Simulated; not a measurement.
# Mn2As: the cost of one run

Computed with an electronic-structure code (DFT PBEsol, scalar-relativistic, plane waves, PAW, unless a step's input says otherwise).

## 1. The system as given

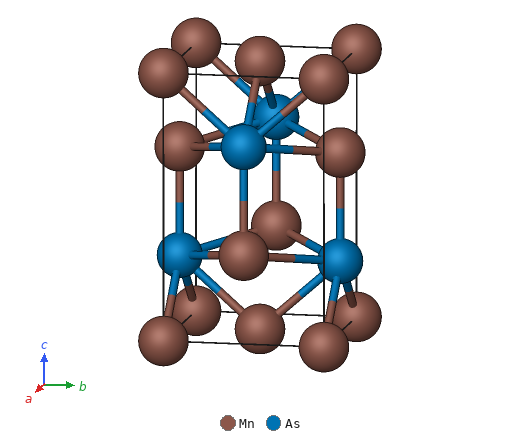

The starting structure, seen slightly off an axis (manganese brown, arsenic blue). Atoms on the faces are drawn again on the opposite ones.

Coordinates:

```cif
data_structure
_symmetry_space_group_name_H-M 'P 1'
_symmetry_Int_Tables_number 1
_cell_length_a 3.7690
_cell_length_b 3.7690
_cell_length_c 6.2780
_cell_angle_alpha 90.000
_cell_angle_beta 90.000
_cell_angle_gamma 90.000
_cell_volume 89.18
loop_
_atom_site_label
_atom_site_type_symbol
_atom_site_fract_x
_atom_site_fract_y
_atom_site_fract_z
_atom_site_occupancy
Mn1 Mn 0.00000 0.00000 0.00000 1
Mn2 Mn 0.50000 0.50000 0.00000 1
Mn3 Mn 0.50000 0.00000 0.67000 1
Mn4 Mn 0.00000 0.50000 0.33000 1
As1 As 0.50000 0.00000 0.26500 1
As2 As 0.00000 0.50000 0.73500 1
```

Source of the structure: the Crystallography Open Database.

(A quick probe on a coarse mesh, which set the mesh and smearing, is not shown.)

## 3. A loose first relaxation

The input, input.yaml:

```yaml
crystal:
  lattice:
    - [3.769, 0.0, 0.0]
    - [0.0, 3.769, 0.0]
    - [0.0, 0.0, 6.278]
  atoms:
    - { symbol: Mn, position: [0.0, 0.0, 0.0], spin: 2.18 }
    - { symbol: Mn, position: [0.5, 0.5, 0.0], spin: 2.18 }
    - { symbol: Mn, position: [0.5, 0.0, 0.67], spin: 3.58 }
    - { symbol: Mn, position: [0.0, 0.5, 0.33], spin: 3.58 }
    - { symbol: As, position: [0.5, 0.0, 0.265] }
    - { symbol: As, position: [0.0, 0.5, 0.735] }
basis:
  ecutwfc: 420
kpoints:
  mp_grid: { grid: [6, 6, 4] }
hamiltonian:
  xc: pbesol
scf:
  occupations: { method: gaussian, width: 0.1 }
output:
  forces: true
  stress: true
  eigenvalues: true
  populations: true
magnetization:
  spin_polarized: true
relax:
  adjacent_minimum: "off"
  f_tol: 0.05
  max_steps: 80
  cell: { stress_tol: 0.5 }
```

Command:

```
$ dft run input.yaml --threads 1 --pin off --max-ram 2560MiB --backend cpu --events-out ev --progress --plain --runs-dir out
```

**Question.** How long does this run take on 1 thread of Arm Neoverse V1, shared host, and how much memory does it need?

About 3.1 min, with a peak of 0.58 GiB.
